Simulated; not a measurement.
# KBr: forces, levels, charges and fields

One self-consistent run on KBr (a database entry, slightly rescaled), nothing relaxed, to see its forces and stress, its levels, and how its atoms share the electrons.

All numbers below are computed with an electronic-structure code (DFT, PBE, no spin polarisation, plane waves, PAW).

**Experimental background.**

A printed reference work (monograph) reports, for a bulk crystal of KBr: band gap 7.4 eV.

The runs below try to reproduce these values; the comparison stands at the end.

**1. Geometry**

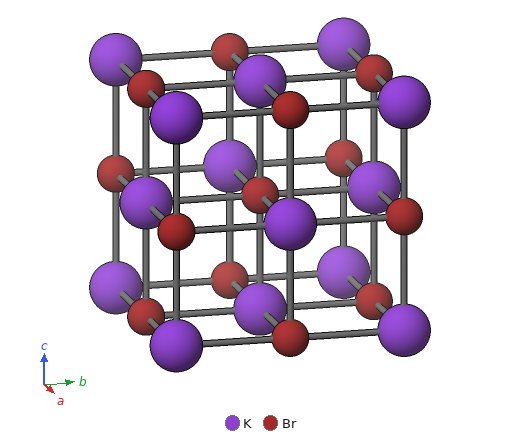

The structure slightly off an axis: potassium purple, bromine red. The cell drawn here is the conventional one, which holds 4 of the cells typed in the input.

It takes space group Fm-3m (No. 225, cubic). Conventional cell: a = 6.587 Å, b = 6.587 Å, c = 6.587 Å, α = 90.00°, β = 90.00°, γ = 90.00°. Around K (site symmetry m-3m) lie 6 Br at 3.29 Å. Around Br (site symmetry m-3m) lie 6 K at 3.29 Å.

Structure file:

```cif
data_structure
_symmetry_space_group_name_H-M 'P 1'
_symmetry_Int_Tables_number 1
_cell_length_a 4.6580
_cell_length_b 4.6580
_cell_length_c 4.6580
_cell_angle_alpha 60.000
_cell_angle_beta 60.000
_cell_angle_gamma 60.000
_cell_volume 71.46
loop_
_atom_site_label
_atom_site_type_symbol
_atom_site_fract_x
_atom_site_fract_y
_atom_site_fract_z
_atom_site_occupancy
K1 K 0.00000 0.00000 0.00000 1
Br1 Br 0.50000 0.50000 0.50000 1
```

Its first density is an earlier solution for the same cell, read from a checkpoint.

**2. The run**

File input.yaml:

```yaml
crystal:
  lattice:
    - [0.0, 3.293697, 3.293697]
    - [3.293697, 0.0, 3.293697]
    - [3.293697, 3.293697, 0.0]
  atoms:
    - { symbol: K, position: [0.0, 0.0, 0.0] }
    - { symbol: Br, position: [0.5, 0.5, 0.5] }
  symmetry: { tolerance: 0.0003 }
kpoints:
  mp_grid: { grid: [7, 7, 7], shift: [0, 0, 0] }
  band_path:
    path:
      - [0.0, 0.0, 0.0]
      - [0.5, 0.0, 0.5]
      - [0.625, 0.25, 0.625]
      - [0.375, 0.375, 0.75]
      - [0.0, 0.0, 0.0]
      - [0.5, 0.5, 0.5]
      - [0.5, 0.25, 0.75]
      - [0.5, 0.0, 0.5]
    npoints: 8
magnetization:
  spin_polarized: false
scf:
  occupations: { method: fermi_dirac }
  lower_state_search: "off"
  max_iter: 200
hamiltonian:
  pseudopotentials: { kind: paw }
  xc: pbe
basis:
  ecutwfc: 420
  fft_grid_basis: typed
output:
  forces: true
  stress: true
  eigenvalues: true
  bader: true
  populations: true
  elf: true
  write_potential: true
  volumetric_format: npy
  dos:
    e_range: [-12, 8]
    de: 0.05
    projected: { site_lists: { Br: [Br], K: [K] } }
checkpoint:
  read: saved_state
```

The program printed:

```text
Warning: checkpoint.read: basis.xc_grid differs: saved 1, current 2 (points along each axis for each point of the dense box; where the key is left out runs that use forces, runs that use the stress, dielectric runs by a finite field, finite-displacement phonons, runs of phonons.displacement_patterns under a GGA or a meta-GGA, phonons by method: dfpt, dielectric runs by the response, runs on support functions, runs on PAW files under a meta-GGA or a hybrid on one, runs at kind: all_electron or under a hybrid on a GGA, runs under a text's formulas of a gradient, and runs on PAW files that evaluate rPW86 or Becke's exchange or LYP's correlation can take a finer level, which can go by the root key accuracy; a number is taken as typed: the saved number, typed, holds this deck to the state's level, where the deck is accepted there); the SCF iterates at this deck's level from the saved density; a trajectory continued from that state goes on on another energy surface; basis.xc_grid: 1, typed and accepted, keeps it on the saved one
Warning: RAYON_NUM_THREADS=1 ignored (pool sized by the plan → 1); use --threads N
Engine: dft, aarch64-unknown-linux-gnu
Pseudopotentials: kind: paw
Pseudopotential: K, paw, valence charge 9, recommended cutoff 420 eV (normal), K.paw
Pseudopotential: Br, paw, valence charge 7, recommended cutoff 420 eV (normal), Br.paw
Functional definition: PBE
  parameter kappa = 0.804
  parameter beta = 0.06672455060314922
  exchange = pbe_x(kappa = kappa, mu = beta*pi^2/3)
  correlation = pbe_c(beta = beta)
Crystal: 2 atoms, lattice volume = 71.463 Å³
Basis set: ecut = 420 eV, 1411 PW (Γ), exchange–correlation on 64×64×64 points (8 copies of the dense FFT grid, shifted against one another)
Bands: 12, of which v1, the nominal top of the filled ones, is band 8 counted from 1 (7 counted from 0)
Symmetry: 48 space group operations
Space group: Fm-3m (ITA 225), of the structure as read, at distance tolerance 1.2e-3 Å
k-points: 20 of 343
Non-local potential: K, projectors of the file, l = 0: 3, l = 1: 2, l = 2: 2
Non-local potential: Br, projectors of the file, l = 0: 2, l = 1: 2, l = 2: 2
PAW form: soft (Blöchl's): semilocal exchange-correlation on the pseudo side does not see the compensation charge
PAW one-centre angular grid: K, 110 points (default); XC on 64 Gauss nodes
PAW one-centre angular grid: Br, 110 points (default); XC on 64 Gauss nodes
Initial density: read from a saved state, or passed on in memory by an earlier SCF of this step, an earlier step, the calling program or the single point that the run made first
Initial wavefunctions: pseudopotential atomic-orbital guess
Functional: x = pbe(κ = 0.804, μ = 0.2195149727645171), c = pbe(β = 0.06672455060314922)
iter 1 solved again at ethr=6.15e-7 eV; its pass at ethr=3.10e-3 eV (dr2=9.84e-5 eV) is discarded
SCF iter   1: F=—  HF=-4324.494525 eV  |F-HF|=—  |Δ(HF+E_count)|=         —  Δρ=1.17e-4  dr2=1.33e-5  ethr=6.15e-7  ⟨swp⟩=3.3  Hψ=2293  notcnv=0
preconditioner: auto → none  [insulator: Δε(μ)=4.457 eV  Ē_g=14.789 eV  σ=0.100 eV  W_gap=1.00  n_scr=14 (ndim 8)  ℏωp=16.4 eV  f_vac=0.067  D(μ)=0.00/eV (n_scr^D=0)  ε∞_Penn≈2.2]
SCF iter   2: F=—  HF=-4324.494556 eV  |F-HF|=—  |Δ(HF+E_count)|=   3.02e-5  Δρ=6.30e-5  dr2=3.97e-6  ethr=8.29e-8  ⟨swp⟩=2.0  Hψ=279  notcnv=0
SCF iter   3: F=-4324.494571 eV  HF=-4324.494571 eV  |F-HF|=2.16e-8  |Δ(HF+E_count)|=   1.52e-5  Δρ=3.37e-6  dr2=5.77e-9  ethr=6.25e-10  ⟨swp⟩=8.9  Hψ=1996  notcnv=0
SCF 1 converged in 3 iterations: F = -4324.494571 eV  dr2 = 5.77e-9
NSCF: frozen V_eff on 57 k-points
SCF converged after 3 iterations
Free energy (F): -4324.494571 eV
Harris-Foulkes:  -4324.494571 eV  (|F-HF|=2.16e-8)
Internal energy: -4324.494571 eV  (E = F + TS)
E sigma→0 (E₀):  -4324.494571 eV
Fermi energy:    3.527137 eV
--- Per-component energies (eV) ---
  E_band       = -132.836461
  E_kinetic    = 388.540645
  E_local      = -836.502607  (includes V_loc(G=0)·N_el)
  E_nonlocal   = 82.875746
  E_hartree    = 271.151611
  E_xc         = -400.654266
  E_vxc        = -269.684597  (∫ρ·V_xc dr)
  E_paw        = -3028.388954  (= ΣΔE_a)
  E_vpaw       = -40.368589  (= ΣTr[D̂ρ^β])
  E_aug_tail   = -0.000004  (compensation charges beyond the density's cutoff)
  E_ewald      = -801.516743
  E_smearing   = -0.000000  (= −TS)
  E_closure    = 0.000000  (closes the sum)
  Σ components = -4324.494571   (vs F -4324.494571, Δ=0.00e0)
--- Forces (eV/Å), atoms counted from 1 ---
  atom   1  K     -0.00000000     0.00000000     0.00000000
  atom   2  Br     0.00000000    -0.00000000    -0.00000000
  max |Σ_I F_I| component: 2.28e-29 eV/Å
--- Stress (GPa, compression-positive) ---
        0.815499      -0.000000       0.000000
       -0.000000       0.815499      -0.000000
        0.000000      -0.000000       0.815499
  P = ⅓ Tr σ = 0.8155 GPa (8.155 kbar)
--- Band table (eV; the first three rows and the last of 20) ---
  k-point 0: bands = ["-26.6553", "-11.1906", "-10.1335", "-10.1335", "-10.1335", "1.1082", "1.1082", "1.1082", "5.5592", "8.7137", "8.7137", "8.7137"]
  k-point 1: bands = ["-26.6542", "-11.2299", "-10.1346", "-10.1346", "-10.0808", "0.8235", "1.0401", "1.0401", "6.0618", "8.5941", "8.9544", "8.9544"]
  k-point 2: bands = ["-26.6517", "-11.3075", "-10.1369", "-10.1369", "-9.9727", "0.3068", "0.8949", "0.8949", "7.0563", "8.6762", "9.6141", "9.6141"]
  k-point 19: bands = ["-26.6479", "-11.2043", "-10.2019", "-10.1776", "-10.0316", "0.4282", "0.4784", "0.6857", "8.1661", "8.9019", "9.4660", "10.1694"]
--- Löwdin populations: 2 sites ---
  site symbol       q [e]
     0      K      8.2882
     1     Br      7.6599
  spilling = 0.003245 (of n_electrons = 16.000000)
--- Bader charges: 2 sites ---
  site symbol  charge [e]  shift [e]
     0      K      0.8247     0.0000
     1     Br     -0.8247     0.0000
  estimated error of the sums over rays = 1.0e-4 e
```

Wall time 7 s (1 thread of an Arm CPU, shared host); peak memory 0.3 GiB.

**3. Forces on the atoms, stress on the cell**

All forces vanish by the symmetry of the sites.

Diagonalising the stress gives 0.82, 0.82, 0.82 GPa, so P = 0.82 GPa (positive in compression).

**4. Bands along the path**

From bands.tsv, levels at the corners of the path, in eV from the valence-band top on the mesh:

```
point  band 6  band 7  band 8  band 9  band 10  band 11
    Γ    0.00    0.00    0.00    4.45     7.61     7.61
    X   -0.82   -0.29   -0.29    5.86     7.22     9.36
    U   -0.70   -0.65   -0.33    6.59     8.18     8.48
    K   -0.70   -0.65   -0.33    6.59     8.18     8.48
    Γ    0.00    0.00    0.00    4.45     7.61     7.61
    L   -1.19   -0.34   -0.34    6.60     8.25     9.75
    W   -0.59   -0.59   -0.54    7.39     7.39     8.28
    X   -0.82   -0.29   -0.29    5.86     7.22     9.36
```

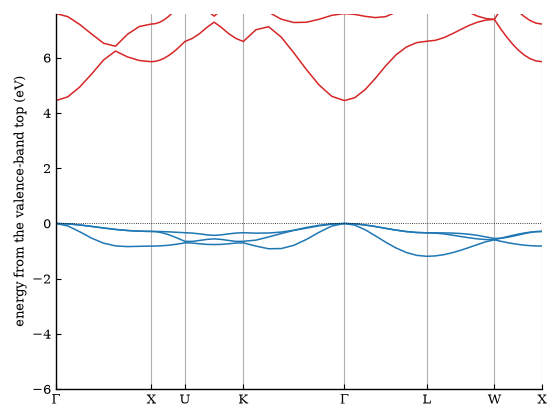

Bands along the path (those far from the Fermi level are not drawn); filled bands blue, empty bands red.

**5. Total and projected density of states**

States per cell by energy window, from dos.tsv and pdos.tsv (tetrahedra; eV from the Fermi level):

```
from    to  total  Br p   K s
-4.0  -3.0   1.89  1.70  0.15
-3.0  -2.0   4.12  4.04  0.01
-2.0  -1.0   0.00  0.00  0.00
-1.0   0.0   0.00  0.00  0.00
 0.0   1.0   0.00  0.00  0.00
 1.0   2.0   0.00  0.00  0.00
 2.0   3.0   0.08  0.00  0.06
 3.0   4.0   0.59  0.03  0.27
 4.0   5.0   2.08  0.05  0.46
```

On the mesh the valence top lies at -2.42 eV and the conduction bottom at 2.03 eV on this scale.

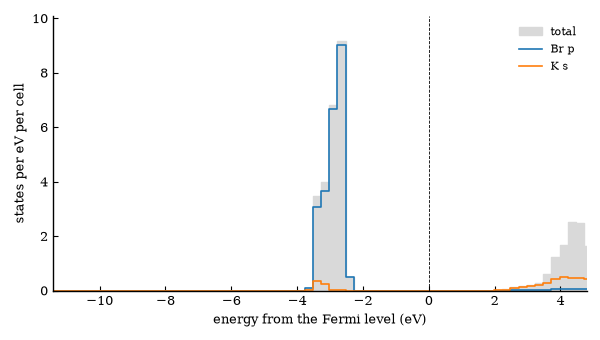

Total and projected density of states, in bins of 0.25 eV.

**6. Charges**

Gathered by element (positive charge: electrons given up):

```
element  atoms  Bader charge (e)  Bader volume (Å³)  Löwdin charge (e)
      K      1             +0.82               22.5              +0.71
     Br      1             -0.82               48.6              -0.66
```

The Löwdin projection spills 0.3 % of the electrons and depends on the orbitals chosen; where it disagrees with Bader's partition, neither is an observable.

**7. Fields in real space**

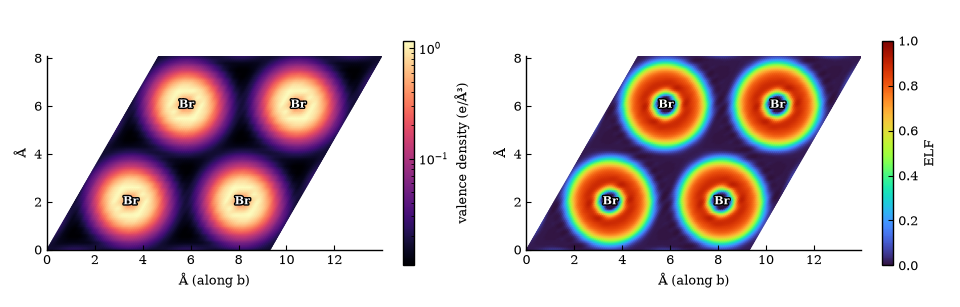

Valence density (left, log scale) and ELF (right) in the plane spanned by b and c at height 0.500 along a (axes of the input's cell); atoms within 0.2 Å are lettered, 2×2 cells. These are the smooth PAW fields, not the true ones near the nuclei.

Scans along the contacts give these minima of the density:

```
contact  length (Å)  minimum at (fraction)  density (e/Å³)   ELF
 K1–Br2       3.294                   0.45           0.075  0.04
```

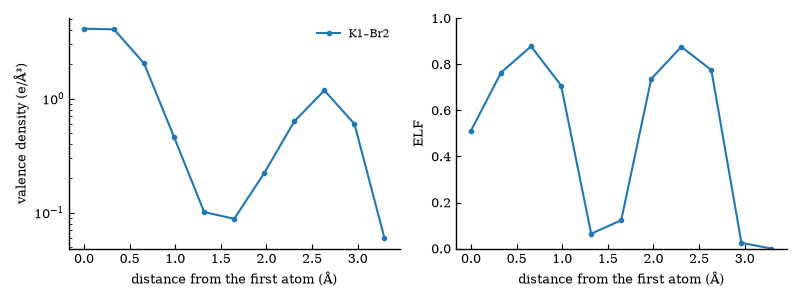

Smooth valence density and ELF along the contacts, at tenths of each length.

**8. Summary of results**

| quantity | value |
| --- | --- |
| largest force | 0.000 eV/Å |
| pressure | 0.8 GPa |
| formation energy (elements from separate runs) | -1.76 eV/atom |
| gap (mesh and path) | 4.45 eV, direct |
| Bader charges | K +0.82, Br -0.82 e |

**Reading.** The levels show a gap of 4.45 eV, direct at the points sampled; within 0.7 eV of the edges the states project mainly on Br p (98 %) below and K s (73 %) and Br s (20 %) above. Expect the measured gap to be larger, as is usual for a semilocal functional. The pressure of 0.8 GPa says the cell is too small. Set against separate runs on the elements (K bcc, solid Br2 (Cmce)), it forms at -1.76 eV per atom, a bound cell by that test. K loses most charge (+0.82 e on average) and Br gains most (-0.82 e).

Measured gap of KBr: 7.4 eV (a printed reference work (monograph)). This calculation gives 4.45 eV (-39.9 %). The calculation is for zero temperature, without spin-orbit coupling, at a pressure of 0.8 GPa, and reads a Kohn-Sham gap on the points sampled.
